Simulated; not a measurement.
**USVWN5/cc-pVTZ run of NO2 (nitrogen dioxide)**

What is the energy change on altering one bond length of NO2 (nitrogen dioxide) at USVWN5/cc-pVTZ? 

The calculation is run with an electronic-structure code.

34 further runs of the same task are left out: 34 set aside as unsound or not needed.

**What is known from experiment.**

Nitrogen dioxide is a bent molecule. In the gas phase, a compiled structure gives an N–O bond length of 1.188 ± 0.005 Å and an O–N–O angle of 134.10 ± 0.25° [4].

Its compiled enthalpy of formation from the elements, for the ideal gas at 0 K, is 8.59 ± 0.2 kcal/mol [1]. At 298 K, reference works give 34.23 ± 0.5 kJ/mol [2] and 7.93 kcal/mol [3]. The second of these is about 33 kJ/mol, so the two differ by roughly 1 kJ/mol, more than the uncertainty attached to the first. The molar heat capacity of the gas at constant volume is listed as 6.9 cal/(mol K) at room temperature [8].

The first adiabatic ionisation energy is 9.586 ± 0.002 eV [6] and the electron affinity 2.273 eV [7], both compiled values. The gas-phase proton affinity is tabulated as 591.0 kJ/mol [5]. For the oxygen 1s level, a compilation of gas-phase photoelectron data gives a binding energy of 541.3 eV [11].

The permanent electric dipole moment is listed as 0.316 × 10⁻¹⁸ esu cm, and the mean polarisability volume as 30.2 × 10⁻²⁵ cm³ [9].

In the near infrared, the ν₁+3ν₃ combination band of the main isotopologue, ¹⁶O¹⁴N¹⁶O, is centred at 5984.7 cm⁻¹, a value quoted from earlier work [10]. The same band of ¹⁸O¹⁴N¹⁸O was first observed at 5854 cm⁻¹, with a Fourier-transform spectrometer coupled to an optical cavity that lengthens the absorption path [10]. That measurement was made at room temperature on a gas mixture at a total pressure of 8.2 mbar, prepared by oxygen exchange between NO₂ and H₂¹⁸O [10]. Replacing both oxygen atoms thus lowers the band centre by about 131 cm⁻¹. Because of anharmonicity, both centres lie below the corresponding sums of harmonic wavenumbers.

Sources

[1] a printed reference work, on enthalpies of formation of small gas molecules
[2] a printed reference work, on thermodynamic properties of minerals and nitrogen compounds
[3] a printed reference work, on thermochemical properties of nickel, niobium and nitrogen compounds
[4] a printed reference work, on bond lengths and angles of inorganic molecules
[5] a printed reference work, on gas-phase proton affinities and ionisation energies
[6] a printed reference work, on ionisation energies of gas-phase atoms and small molecules
[7] a printed reference work, on electron affinities and ionization of atoms and molecules
[8] a printed reference work, on kinetic theory and specific heats of gases
[9] a printed reference work, on physical properties of adsorbate gases and vapors
[10] "Experimental observation of the ν1+3ν3 combination bands of 16O14N18O and 18O14N18O in the near infrared spectral region" (2024, doi:10.1016/j.heliyon.2024.e24853)
[11] a printed reference work, on core-level binding energies from photoelectron spectroscopy

This is context; the session makes no direct comparison.

## (1) The system as given

NO2: 3 atoms, total charge 0, spin state doublet. As SMILES, `[O]N=O`. Geometry: relaxed at PBE0-D4/def2-TZVP.

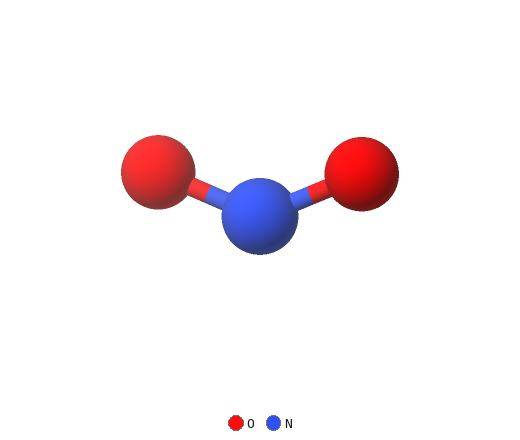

The structure, seen from a chosen angle (oxygen red, nitrogen blue).

## (2) A single-point energy at USVWN5/cc-pVTZ

molecule.yaml

```yaml
crystal:
  periodic: [false, false, false]
  atoms:
    - {symbol: O, position_ang: [0.209760, -1.082190, 0.000620]}
    - {symbol: N, position_ang: [-0.265470, -0.009110, -0.145890]}
    - {symbol: O, position_ang: [0.055690, 1.091300, 0.145270]}
basis:
  gaussian: {orbitals: cc-pVTZ}
magnetization: {spin_polarized: true, initial_magnetization: 1}
hamiltonian: {xc: {name: SVWN5}}
accuracy: high
output: {orbitals: {seedname: orbitals}}
```

Started as:

```console
$ dft run molecule.yaml --threads 1 --pin off --max-ram 3480MiB --events-out events.jsonl --progress --plain --runs-dir runs
```

What it wrote:

```text
Warning: RAYON_NUM_THREADS=1 ignored (pool sized by the plan → 1); use --threads N
Functional definition: SVWN5
  name "SVWN5"
  exchange = slater_x
  correlation = vwn5_c
1456 factors; integrals over basis functions are off by at most 2.5e-9 eV
mean field evaluation 1: about -5540.3870 eV, gradient 2.8e1 eV
mean field evaluation 2: about -5534.2947 eV, gradient 5.3e1 eV
mean field evaluation 4: about -5542.6868 eV, gradient 1.2e0 eV
mean field evaluation 8: about -5542.6879 eV, gradient 1.1e-2 eV
mean field evaluation 16: about -5542.6879 eV, gradient 1.3e-6 eV
mean field -5542.68790228 eV, -203.6900234401 hartree, gradient 1.9e-8 eV, S^2 0.750958; 0 other end points of the search recorded, 0 dependent functions left out
reference -5542.68790360 eV, -203.6900234885 hartree; 12, 11 occupied and 78, 79 virtual orbitals, 1456 factors
Total energy: -5542.68790360 eV, -203.6900234885 hartree
```

Run time: 1.9 s. Hardware: 1 thread of Arm Neoverse V2, shared host; peak memory 0.18 GiB.

## (3) The distorted shape at the same level

run.yaml

```yaml
crystal:
  periodic: [false, false, false]
  atoms:
    - {symbol: O, position_ang: [0.113421, -1.412283, -0.086720]}
    - {symbol: N, position_ang: [-0.361809, -0.339203, -0.233230]}
    - {symbol: O, position_ang: [0.055690, 1.091300, 0.145270]}
basis:
  gaussian:
    orbitals: cc-pVTZ
magnetization:
  spin_polarized: true
  initial_magnetization: 1
hamiltonian:
  xc: {name: SVWN5}
accuracy: high
output: {orbitals: {seedname: orbitals}}
```

Started as:

```console
$ dft run run.yaml --threads 1 --pin off --max-ram 3480MiB --events-out events.jsonl --progress --plain --runs-dir runs
```

What it wrote:

```text
Warning: RAYON_NUM_THREADS=1 ignored (pool sized by the plan → 1); use --threads N
[... 4 set-up lines as earlier in the session ...]
1435 factors; integrals over basis functions are off by at most 2.6e-9 eV
mean field evaluation 1: about -5537.2484 eV, gradient 3.2e1 eV
mean field evaluation 2: about -5445.0859 eV, gradient 1.3e2 eV
mean field evaluation 4: about -5538.9424 eV, gradient 2.4e1 eV
mean field evaluation 8: about -5540.8891 eV, gradient 1.2e0 eV
mean field evaluation 16: about -5540.8961 eV, gradient 2.4e-4 eV
mean field evaluation 32: about -5540.8958 eV, gradient 1.1e-1 eV
mean field -5540.89614368 eV, -203.6241775261 hartree, gradient 8.0e-8 eV, S^2 0.754499; 1 other end points of the search recorded, 0 dependent functions left out
reference -5540.89614503 eV, -203.6241775754 hartree; 12, 11 occupied and 78, 79 virtual orbitals, 1435 factors
Total energy: -5540.89614503 eV, -203.6241775754 hartree
```

It took 2.3 s on 1 thread of Arm Neoverse V2, shared host; peak memory 0.17 GiB.

## (4) Summary of results

Level: USVWN5/cc-pVTZ.

| quantity | value |
| --- | --- |
| first shape: total energy | -203.69002 Eh |
| first shape: HOMO energy (highest over α and β) | -6.21 eV |
| first shape: LUMO energy (lowest over α and β) | -5.03 eV |
| first shape: ⟨S²⟩ | 0.751 |
| distorted shape: total energy | -203.62418 Eh |
| distorted shape: HOMO energy (highest over α and β) | -7.45 eV |
| distorted shape: LUMO energy (lowest over α and β) | -6.17 eV |
| distorted shape: ⟨S²⟩ | 0.754 |
| energy change with the N2–O3 bond stretched from 1.183 to 1.538 Å | 1.792 eV |

What this shows: With the N2–O3 bond stretched from 1.183 to 1.538 Å the energy rises by 1.79 eV (173 kJ/mol). The first shape isn't relaxed at this level, so the change isn't measured from a minimum.
